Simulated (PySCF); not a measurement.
**SiH4 (silane): r2SCAN/STO-3G**

Aim: the vertical singlet–triplet gap of SiH4 (silane) at r2SCAN/STO-3G, from 2 runs. The job is set up through a Python script.

The results are computed with PySCF 2.14.0.

9 further runs of the same task are left out: 9 set aside as unsound or not needed.

**What is known from experiment.**

All values here are for the gas-phase molecule and come from reference works, so they suit general comparison rather than fine tests. The Si–H bond length is given as 1.480 ± 0.005 Å [3], with 1.479 Å [1] and 1.481 Å [2] beside it.

The vibrational fundamentals include the symmetric stretch ν₁ (a₁) at 2187.0 cm⁻¹, the antisymmetric stretch ν₃ (t₂) at 2190.6 cm⁻¹ and the bend ν₄ (t₂) at 914.2 cm⁻¹ [7]. Anharmonicity puts the observed stretches roughly 80 cm⁻¹ below harmonic frequencies, far more than the gap between the two.

The standard enthalpy of formation of the gas is 34.3 kJ/mol [4]; another compilation gives 8.2 kcal/mol at 298.15 K [6], which is the same value within rounding. Relative to a static reaction energy from solid silicon and H₂, zero-point motion raises the enthalpy by about 20 kJ/mol, and thermal terms at room temperature lower it by about 10 kJ/mol.

The first ionisation energy is 11.00 ± 0.02 eV [10]. This corresponds to the adiabatic threshold; vertical ionisation lies more than 1 eV higher, because the cation distorts strongly from the tetrahedral shape.

For the Si 2p core level, Rydberg series limits in soft X-ray absorption lie at 107.2 eV (2p₃/₂) and 107.8 eV (2p₁/₂) [9]. The difference of 0.6 eV is the spin-orbit splitting. Photoelectron spectroscopy gives a Si 2p binding energy of 107.1 eV [12], slightly below both limits.

Gas-kinetic measurements give Arrhenius activation energies for hydrogen abstraction. For attack by CF₃ they are 4.9 kcal/mol with SiH₄ and 6.0 kcal/mol with SiD₄; for CH₃ they are 6.9 and 8.2 kcal/mol [8]. Deuteration thus raises the activation energy by 1.1 and 1.3 kcal/mol, in the direction expected from the lower zero-point energy of the Si–D bond. These are fitted rate parameters, not classical barrier heights.

The remaining values are less secure. The bend ν₂ (e) is listed at 974.6 cm⁻¹ [7], a little above the usual value of about 970 cm⁻¹. Stretching frequencies of 2180 cm⁻¹ (symmetric) and 2183 cm⁻¹ (antisymmetric) [1] are old and several cm⁻¹ too low. A formation enthalpy of 30.54 kJ/mol [5] is likewise an older figure, below the now usual 34 kJ/mol. The average dipole polarizability of 5.44 × 10⁻²⁴ cm³ [11] is unusually high, the usual value being about 4.8 × 10⁻²⁴ cm³.

Sources

[1] a printed reference work, on XH stretching frequencies of simple hydrides
[2] a printed reference work, on equilibrium geometries of small hydride molecules
[3] a printed reference work, on bond lengths and angles of inorganic molecules
[4] a printed reference work, on standard thermodynamic data of inorganic substances
[5] a printed reference work, on standard thermochemical data of inorganic and organic substances
[6] a printed reference work, on standard thermochemical properties of inorganic compounds
[7] a printed reference work, on vibrational frequencies of small polyatomic molecules
[8] a printed reference work, on gas-phase hydrogen abstraction by radicals from silanes
[9] a printed reference work, on synchrotron absorption and photoionization spectroscopy of molecules
[10] a printed reference work, on ionisation energies of gas-phase atoms and small molecules
[11] a printed reference work, on average electric dipole polarizabilities of molecules
[12] a printed reference work, on core-level binding energies from photoelectron spectroscopy

This is context; the session makes no direct comparison.

## 1. The structure to begin with

SiH4: 5 atoms, total charge 0, spin state singlet. As SMILES, `[SiH4]`. Geometry: relaxed at PBE0-D4/def2-TZVP.

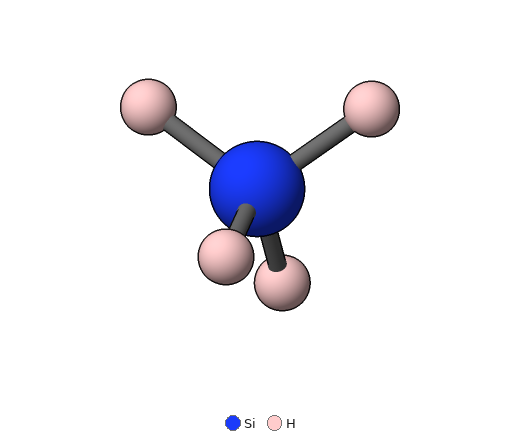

Viewed from a chosen angle; silicon blue, hydrogen pink.

## 2. The energy at r2SCAN/STO-3G

job.py reads:

```python
# [SiH4]
from pyscf import gto, dft

mol = gto.M(
    atom='''
Si   0.000000   0.000000  -0.000100
H    0.967600  -0.688400   0.890900
H   -1.331000   0.044900   0.656000
H   -0.105100  -0.740300  -1.282600
H    0.468500   1.383800  -0.264200
''',
    verbose=4,
    spin=0,
    basis='sto-3g',
    charge=0,
    max_memory=1860,
)

mf = dft.RKS(mol, xc='r2scan')
mf.grids.level = 5
mf.conv_tol = 1e-10
mf.kernel()
if not mf.converged:
    mf = mf.newton().run(mf.mo_coeff, mf.mo_occ)

e_tot = mf.e_tot
print(f'total energy: {e_tot:.8f} hartree')
```

Run with:

```console
$ OMP_NUM_THREADS=1 python job.py
```

The program printed:

```text
PySCF version 2.14.0

[INPUT] num. atoms = 5
[INPUT] num. electrons = 18
[INPUT] charge = 0
[INPUT] spin (= nelec alpha-beta = 2S) = 0
[INPUT] symmetry False subgroup None
[INPUT] Mole.unit = angstrom
[INPUT] Symbol           X                Y                Z      unit          X                Y                Z       unit  Magmom
[INPUT]  1 Si     0.000000000000   0.000000000000  -0.000100000000 AA    0.000000000000   0.000000000000  -0.000188972612 Bohr   0.0
[INPUT]  2 H      0.967600000000  -0.688400000000   0.890900000000 AA    1.828498998129  -1.300887464151   1.683557004375 Bohr   0.0
[INPUT]  3 H     -1.331000000000   0.044900000000   0.656000000000 AA   -2.515225471796   0.084848702993   1.239660337715 Bohr   0.0
[INPUT]  4 H     -0.105100000000  -0.740300000000  -1.282600000000 AA   -0.198610215692  -1.398964250016  -2.423762727367 Bohr   0.0
[INPUT]  5 H      0.468500000000   1.383800000000  -0.264200000000 AA    0.885336689359   2.615003011173  -0.499265642110 Bohr   0.0

nuclear repulsion = 21.2705882798215
number of shells = 9
number of NR pGTOs = 39
number of NR cGTOs = 13
basis = sto-3g
ecp = {}

******** <class 'pyscf.dft.rks.RKS'> ********
method = RKS
initial guess = minao
damping factor = 0
level_shift factor = 0
DIIS = <class 'pyscf.scf.diis.CDIIS'>
diis_start_cycle = 1
diis_space = 8
diis_damp = 0
SCF conv_tol = 1e-10
SCF conv_tol_grad = None
SCF max_cycles = 50
direct_scf = True
direct_scf_tol = 1e-13
XC library pyscf.dft.libxc version 7.0.0
    S. Lehtola, C. Steigemann, M. J.T. Oliveira, and M. A.L. Marques.,  SoftwareX 7, 1–5 (2018)
XC functionals = r2scan
    J. W. Furness, A. D. Kaplan, J. Ning, J. P. Perdew, and J. Sun.,  J. Phys. Chem. Lett. 11, 8208-8215 (2020)
    J. W. Furness, A. D. Kaplan, J. Ning, J. P. Perdew, and J. Sun.,  J. Phys. Chem. Lett. 11, 9248-9248 (2020)
    J. W. Furness, A. D. Kaplan, J. Ning, J. P. Perdew, and J. Sun.,  J. Phys. Chem. Lett. 11, 8208-8215 (2020)
    J. W. Furness, A. D. Kaplan, J. Ning, J. P. Perdew, and J. Sun.,  J. Phys. Chem. Lett. 11, 9248-9248 (2020)
radial grids:
    Treutler-Ahlrichs [JCP 102, 346 (1995); DOI:10.1063/1.469408] (M4) radial grids

becke partition: Becke, JCP 88, 2547 (1988); DOI:10.1063/1.454033
pruning grids: <function nwchem_prune>
grids dens level: 5
symmetrized grids: False
atomic radii adjust function: <function treutler_atomic_radii_adjust>
small_rho_cutoff = 0
Set gradient conv threshold to 1e-05
Initial guess from minao.
tot grids = 137712
init E= -288.049903486194
  HOMO = -0.333195642933333  LUMO = 0.211335565374913  gap/eV = 14.81745
cycle= 1 E= -288.485308201805  delta_E= -0.435  |g|= 0.116  |ddm|= 2.06
  HOMO = -0.267793717500015  LUMO = 0.277439974773014  gap/eV = 14.83656
cycle= 2 E= -288.487155230925  delta_E= -0.00185  |g|= 0.0866  |ddm|= 0.332
  HOMO = -0.260635531967217  LUMO = 0.2835701030105  gap/eV = 14.80859
cycle= 3 E= -288.490130728831  delta_E= -0.00298  |g|= 0.00217  |ddm|= 0.151
  HOMO = -0.260879112492648  LUMO = 0.283328946605597  gap/eV = 14.80866
cycle= 4 E= -288.490132874953  delta_E= -2.15e-06  |g|= 6.08e-06  |ddm|= 0.00395
  HOMO = -0.260886245508126  LUMO = 0.283315961694444  gap/eV = 14.80850
cycle= 5 E= -288.490132874974  delta_E= -2.14e-11  |g|= 4.19e-07  |ddm|= 1.46e-05
  HOMO = -0.260886214835573  LUMO = 0.283316126853211  gap/eV = 14.80850
Extra cycle  E= -288.490132874974  delta_E= 5.68e-14  |g|= 3.08e-07  |ddm|= 1.4e-06
converged SCF energy = -288.490132874974
total energy: -288.49013287 hartree
```

Run time: 1.9 s. Hardware: 1 thread of Arm Neoverse V1, shared host; peak memory 0.17 GiB.

## 3. The triplet, same level

geometry.xyz reads:

```xyz
5

Si     0.000000     0.000000    -0.000100
H      0.967600    -0.688400     0.890900
H     -1.331000     0.044900     0.656000
H     -0.105100    -0.740300    -1.282600
H      0.468500     1.383800    -0.264200
```

input.py reads:

```python
from pyscf import gto, dft

mol = gto.M(
    atom='geometry.xyz',
    max_memory=1860,
    spin=2,
    basis='sto-3g',
    charge=0,
    verbose=3,
)

mf = dft.UKS(mol, xc='r2scan')
mf.grids.level = 5
mf.conv_tol = 1e-10
mf.kernel()
if not mf.converged:
    mf = mf.newton().run(mf.mo_coeff, mf.mo_occ)

etot = mf.e_tot
print('E = %.10f Eh' % etot)
```

Run with:

```console
$ OMP_NUM_THREADS=1 python input.py
```

The program printed:

```text
WARN: HOMO 0.211335565374913 >= LUMO -0.333195642933334

WARN: HOMO 0.184768237027785 >= LUMO -0.190680759477739

WARN: HOMO 0.237629473630462 >= LUMO -0.203735867652158

WARN: HOMO 0.224704033091955 >= LUMO -0.201650623531966

WARN: HOMO 0.230968756249385 >= LUMO -0.191079557467341

WARN: HOMO 0.222320817101262 >= LUMO -0.178433446999247

WARN: HOMO 0.217882427169811 >= LUMO -0.166778248932112

WARN: HOMO 0.214144016567252 >= LUMO -0.151909033231065

WARN: HOMO 0.212843681197546 >= LUMO -0.14660924063688

WARN: HOMO 0.212134867949009 >= LUMO -0.146802573180519

WARN: HOMO 0.211814641851801 >= LUMO -0.146898110647157

WARN: HOMO 0.211890478862107 >= LUMO -0.1469103644806

WARN: HOMO 0.211891923327819 >= LUMO -0.146934672823806

WARN: HOMO 0.211894780343172 >= LUMO -0.146928271698392

WARN: HOMO 0.211893596141013 >= LUMO -0.146930932359675

WARN: HOMO 0.211893893871725 >= LUMO -0.146930326472293

converged SCF energy = -288.02153394505  <S^2> = 2.0009377  2S+1 = 3.0006251
E = -288.0215339451 Eh
```

It took 5.7 s on 1 thread of Arm Neoverse V1, shared host; peak memory 0.19 GiB.

## 4. Outcome

Level: r2SCAN/STO-3G.

```
                                        quantity          value
                           singlet: total energy  -288.49013 Eh
                          singlet: dipole moment         0.00 D
                            singlet: HOMO energy       -7.10 eV
                            singlet: LUMO energy        7.71 eV
                          singlet: HOMO–LUMO gap       14.81 eV
                           triplet: total energy  -288.02153 Eh
                          triplet: dipole moment         0.20 D
                                   triplet: ⟨S²⟩          2.001
vertical energy of the triplet above the singlet      12.751 eV
```

In words: At this shape the triplet lies 12.75 eV (1230 kJ/mol) above the singlet. In a minimal basis such a difference can be off by several eV, whatever the method.
